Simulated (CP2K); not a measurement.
**CH3 (methyl radical) at UPade/SZV-MOLOPT-SR-GTH (core potential)**

What is the vertical doublet–quartet gap of CH3 (methyl radical) at UPade/SZV-MOLOPT-SR-GTH (core potential)? 

Program for the calculation: CP2K 2026.2.

**What is known from experiment.**

The values concern the free radical, except for two hyperfine splittings taken in condensed surroundings.

The adiabatic ionisation energy from ZEKE photoelectron spectroscopy of the gas-phase radical is 9.8380 ± 0.0004 eV, as compiled in [4]. Other reference works give 9.843 eV [5] and 9.84 eV [6] for the first ionisation energy.

The compiled electron affinity is 0.08 ± 0.03 eV [1]. Photoelectron imaging at 3.5 eV of a fragment from photodissociated pyruvate anions gave an adiabatic value of about 0.1 eV; the fragment was identified as CH₃⁻ with the help of a molecular dynamics simulation [2]. This is a consistency check rather than a finer measurement.

The compiled enthalpy of formation at 298 K is 145.7 kJ/mol [7] or 146.7 kJ/mol [8], and a standard value of 145.7 kJ/mol also appears in [9]. At 0 K it is 150.0 kJ/mol [8], the more direct counterpart of a calculation without thermal terms. At 298.16 K the gas has a compiled heat capacity Cp of 9.25 cal/(mol K) and an entropy of 46.38 cal/(mol K) [3].

The compiled H₂C–H dissociation energy is 462 kJ/mol [5], which matches a bond enthalpy near 298 K. A static well depth lies higher by roughly 30 kJ/mol, mainly because the radical loses zero-point energy when the bond breaks.

The radical is planar, with H–C–H angles of 120° [11]. Compiled C–H lengths are 1.074 Å [5], 1.079 Å [11] and 1.091 Å [10]. The last is unusually long against the accepted length of about 1.08 Å, and the other two are not a test at the level of a few thousandths of an ångström.

The isotropic ¹³C coupling, measured by EPR in liquid solution, is 3.85 mT as compiled in [13]. Out-of-plane vibration mixes carbon s character into the singly occupied orbital, so a calculation at the fixed planar geometry should fall below this value.

For CD₃, made by 248 nm photolysis of CD₃CN in a frozen ionic liquid at 50 K, the line separation is 3.3 G, against a quoted literature value of 3.4 G; the lines overlap the signal of another radical [12]. A calculated proton coupling must be divided by about 6.5 before its magnitude is compared.

Sources

[1] a printed reference work, on electron affinities of molecules and radicals
[2] "Photochemistry of the pyruvate anion produces CO2, CO, CH3–, CH3, and a low energy electron" (2022, doi:10.1038/s41467-022-28582-4)
[3] a printed reference work, on ab initio thermochemistry of hydrogen abstraction reactions
[4] a printed reference work, on photoelectron spectroscopy and thermochemistry of reactive organic molecules
[5] a printed reference work, on structure and properties of AH3 type molecules
[6] a printed reference work, on gas-phase proton affinities and ionisation energies
[7] a printed reference work, on hydrocarbon photochemistry in outer planet atmospheres
[8] a printed reference work, on gas-phase enthalpies of formation of atmospheric species
[9] a printed reference work, on standard thermodynamic properties of chemical substances
[10] a printed reference work, on fitting interatomic potentials for hydrocarbons
[11] a printed reference work, on INDO calculated versus experimental small molecule geometries
[12] "EPR Study of Radicals in Irradiated Ionic Liquids and Implications for the Radiation Stability of Ionic Liquid-Based Extraction Systems" (2007, arXiv:physics/0703027)
[13] a printed reference work, on EPR hyperfine couplings of sigma-type organic radicals

This is context; the session makes no direct comparison.

## Step 1: The molecule

CH3: 4 atoms, total charge 0, spin state doublet. SMILES: `[CH3]`. Geometry: relaxed at PBE0-D4/def2-TZVP.

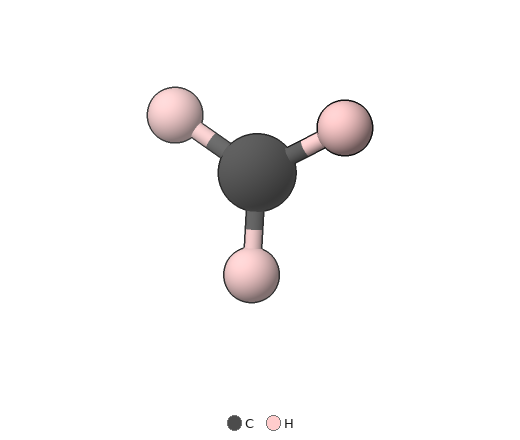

Viewed from a chosen angle; carbon dark grey, hydrogen pink.

## Step 2: The energy at UPade/SZV-MOLOPT-SR-GTH (core potential)

File molecule.xyz:

```xyz
4

C      0.000000     0.000000     0.000000
H      0.091200     0.901900     0.587200
H     -0.883200    -0.167600    -0.598700
H      0.792000    -0.734300     0.011400
```

File job.inp:

```
&GLOBAL
  PROJECT_NAME job
  RUN_TYPE ENERGY
  PRINT_LEVEL MEDIUM
&END GLOBAL
&FORCE_EVAL
  METHOD Quickstep
  &DFT
    BASIS_SET_FILE_NAME BASIS_MOLOPT
    POTENTIAL_FILE_NAME GTH_POTENTIALS
    MULTIPLICITY 2
    LSD T
    &QS
      METHOD GPW
      EPS_DEFAULT 1.0E-10
    &END QS
    &MGRID
      CUTOFF 400
      REL_CUTOFF 50
      NGRIDS 4
    &END MGRID
    &POISSON
      PERIODIC NONE
      POISSON_SOLVER MULTIPOLE
    &END POISSON
    &SCF
      SCF_GUESS ATOMIC
      EPS_SCF 1.0E-06
      MAX_SCF 40
      &OT
        MINIMIZER DIIS
        PRECONDITIONER FULL_ALL
      &END OT
      &OUTER_SCF
        EPS_SCF 1.0E-06
        MAX_SCF 10
      &END OUTER_SCF
    &END SCF
    &XC
      &XC_FUNCTIONAL PADE
      &END XC_FUNCTIONAL
    &END XC
    &PRINT
      &MOMENTS
        PERIODIC F
        REFERENCE COM
        MAX_MOMENT 1
      &END MOMENTS
      &MO_CUBES
        NLUMO 1
        NHOMO -1
        WRITE_CUBE F
      &END MO_CUBES
      &HIRSHFELD OFF
      &END HIRSHFELD
    &END PRINT
  &END DFT
  &SUBSYS
    &CELL
      ABC 8.7 8.6 8.2
      PERIODIC NONE
    &END CELL
    &TOPOLOGY
      COORD_FILE_NAME molecule.xyz
      COORD_FILE_FORMAT XYZ
      &CENTER_COORDINATES
      &END CENTER_COORDINATES
    &END TOPOLOGY
    &KIND C
      BASIS_SET SZV-MOLOPT-SR-GTH-q4
      POTENTIAL GTH-PADE-q4
    &END KIND
    &KIND H
      BASIS_SET SZV-MOLOPT-SR-GTH-q1
      POTENTIAL GTH-PADE-q1
    &END KIND
  &END SUBSYS
&END FORCE_EVAL
```

Run with:

```console
$ OMP_NUM_THREADS=1 cp2k.psmp job.inp > job.out
```

The log of the run:

```text
CP2K| version string:                                       CP2K version 2026.2
[...]
 GLOBAL| Method name                                                        CP2K
[...]
 GLOBAL| Run type                                                         ENERGY
[...]
 DFT| Spin unrestricted (spin-polarized) Kohn-Sham calculation               UKS
 DFT| Multiplicity                                                             2
[...]
 DFT| Charge                                                                   0
[...]
 FUNCTIONAL| PADE:
 QS| Method:                                                                 GPW
[...]
 QS| Density cutoff [a.u.]:                                                200.0
[...]
 QS| Relative density cutoff [a.u.]:                                        25.0
[...]
                             - Atoms:                                          4
[...]
                             - Spherical basis functions:                      7
[...]
 Number of electrons:                                                          4
[...]
     1 OT DIIS     0.15E+00    0.4     0.37003270        -6.4855709976 -6.49E+00
[...]
    16 OT DIIS     0.15E+00    0.5     0.00000045        -7.3246936330 -2.28E-11
  *** SCF run converged in    16 steps ***
[...]
  Overlap energy of the core charge distribution:               0.00000226614421
  Self energy of the core charge distribution:                -17.17042037396427
  Core Hamiltonian energy:                                      5.85689569182550
  Hartree energy:                                               6.74824259285266
  Exchange-correlation energy:                                 -2.75941380988090
  Total energy:                                                -7.32469363302280
[...]
                     Mulliken Population Analysis
 #  Atom  Element  Kind  Atomic population (alpha,beta) Net charge  Spin moment
       1     C        1         2.723161     1.594286    -0.317447     1.128874
       2     H        2         0.425604     0.468562     0.105834    -0.042958
       3     H        2         0.425609     0.468568     0.105823    -0.042959
       4     H        2         0.425626     0.468584     0.105790    -0.042957
 # Total charge and spin        4.000000     3.000000     0.000000     1.000000
[...]
  Dipole moment [Debye]
    X= -0.7813171E-04 Y=  0.1338800E-03 Z= -0.2853770E-04  Total=      0.0001576
[...]
 HOMO - LUMO gap [eV] :    7.989591
 ENERGY| Total FORCE_EVAL ( QS ) energy [hartree]             -7.324693633022800
[...]
```

Run time: 9.6 s. Hardware: 1 thread of Arm Neoverse V1, shared host; peak memory 0.55 GiB.

## Step 3: The quartet at the same level

File qs.inp:

```
&global
    project_name qs
    run_type ENERGY
    print_level MEDIUM
&end global

&force_eval
    method QUICKSTEP
    &dft
        basis_set_file_name BASIS_MOLOPT
        potential_file_name GTH_POTENTIALS
        multiplicity 4
        unrestricted_kohn_sham T
        &qs
            method GPW
            eps_default 1.0E-10
        &end qs
        &mgrid
            cutoff 400
            rel_cutoff 50
            ngrids 4
        &end mgrid
        &poisson
            periodic NONE
            poisson_solver MULTIPOLE
        &end poisson
        &scf
            scf_guess ATOMIC
            eps_scf 1.0E-06
            max_scf 40
            &ot
                minimizer DIIS
                preconditioner FULL_ALL
            &end ot
            &outer_scf
                eps_scf 1.0E-06
                max_scf 5
            &end outer_scf
        &end scf
        &xc
            &xc_functional PADE
            &end xc_functional
        &end xc
        &print
            &moments
                periodic F
                reference COM
                max_moment 1
            &end moments
            &mo_cubes
                nlumo 3
                nhomo -1
                write_cube F
            &end mo_cubes
            &hirshfeld OFF
            &end hirshfeld
        &end print
    &end dft
    &subsys
        &cell
            abc 8.7 8.6 8.2
            periodic NONE
        &end cell
        &coord
            UNIT bohr
            C      0.0000000     0.0000000     0.0000000
            H      0.1723430     1.7043440     1.1096472
            H     -1.6690061    -0.3167181    -1.1313790
            H      1.4966631    -1.3876259     0.0215429
        &end coord
        &topology
            &center_coordinates
            &end center_coordinates
        &end topology
        &kind C
            basis_set SZV-MOLOPT-SR-GTH-q4
            potential GTH-PADE-q4
        &end kind
        &kind H
            basis_set SZV-MOLOPT-SR-GTH-q1
            potential GTH-PADE-q1
        &end kind
    &end subsys
&end force_eval
```

Run with:

```console
$ OMP_NUM_THREADS=1 cp2k.psmp -i qs.inp -o qs.out
```

The log of the run:

```text
CP2K| version string:                                       CP2K version 2026.2
[...]
 GLOBAL| Method name                                                        CP2K
[...]
 GLOBAL| Run type                                                         ENERGY
[...]
 DFT| Spin unrestricted (spin-polarized) Kohn-Sham calculation               UKS
 DFT| Multiplicity                                                             4
[...]
 DFT| Charge                                                                   0
[...]
 FUNCTIONAL| PADE:
 QS| Method:                                                                 GPW
[...]
 QS| Density cutoff [a.u.]:                                                200.0
[...]
 QS| Relative density cutoff [a.u.]:                                        25.0
[...]
                             - Atoms:                                          4
[...]
                             - Spherical basis functions:                      7
[...]
 Number of electrons:                                                          5
[...]
     1 OT DIIS     0.15E+00    0.4     0.30033185        -6.0416430460 -6.04E+00
[...]
    33 OT DIIS     0.15E+00    0.5     0.00000082        -6.6106157536 -7.08E-11
  *** SCF run converged in    33 steps ***
[...]
  Overlap energy of the core charge distribution:               0.00000226614449
  Self energy of the core charge distribution:                -17.17042037396427
  Core Hamiltonian energy:                                      6.78496001530633
  Hartree energy:                                               6.64024655801256
  Exchange-correlation energy:                                 -2.86540421913851
  Total energy:                                                -6.61061575363940
[...]
                     Mulliken Population Analysis
 #  Atom  Element  Kind  Atomic population (alpha,beta) Net charge  Spin moment
       1     C        1         3.148364     1.061157    -0.209521     2.087207
       2     H        2         0.490832     0.426599     0.082569     0.064234
       3     H        2         0.490809     0.426589     0.082602     0.064220
       4     H        2         0.869995     0.085655     0.044350     0.784339
 # Total charge and spin        5.000000     2.000000    -0.000000     3.000000
[...]
  Dipole moment [Debye]
    X= -0.1896783E+00 Y=  0.1756431E+00 Z= -0.2889971E-02  Total=      0.2585280
[...]
 HOMO - LUMO gap [eV] :    1.427128
 ENERGY| Total FORCE_EVAL ( QS ) energy [hartree]             -6.610615753639401
[...]
```

Run time: 18 s. Hardware: 1 thread of Arm Neoverse V1, shared host; peak memory 0.55 GiB.

## Step 4: Results

At UPade/SZV-MOLOPT-SR-GTH (core potential):

```
                                        quantity        value
                           doublet: total energy  -7.32469 Eh
                          doublet: dipole moment       0.00 D
     doublet: HOMO energy (highest over α and β)     -3.76 eV
      doublet: LUMO energy (lowest over α and β)     -0.93 eV
                                   doublet: ⟨S²⟩        0.753
                           quartet: total energy  -6.61062 Eh
                          quartet: dipole moment       0.26 D
                                   quartet: ⟨S²⟩        3.753
vertical energy of the quartet above the doublet    19.431 eV
```

In words: At this shape the quartet lies 19.43 eV (1875 kJ/mol) above the doublet. In a minimal basis such a difference can be off by several eV, whatever the method. Mulliken charges (doublet) run from -0.32 on C1 to +0.11 on H2; they depend strongly on the basis. Mulliken charges (quartet) run from -0.21 on C1 to +0.08 on H3; they depend strongly on the basis.
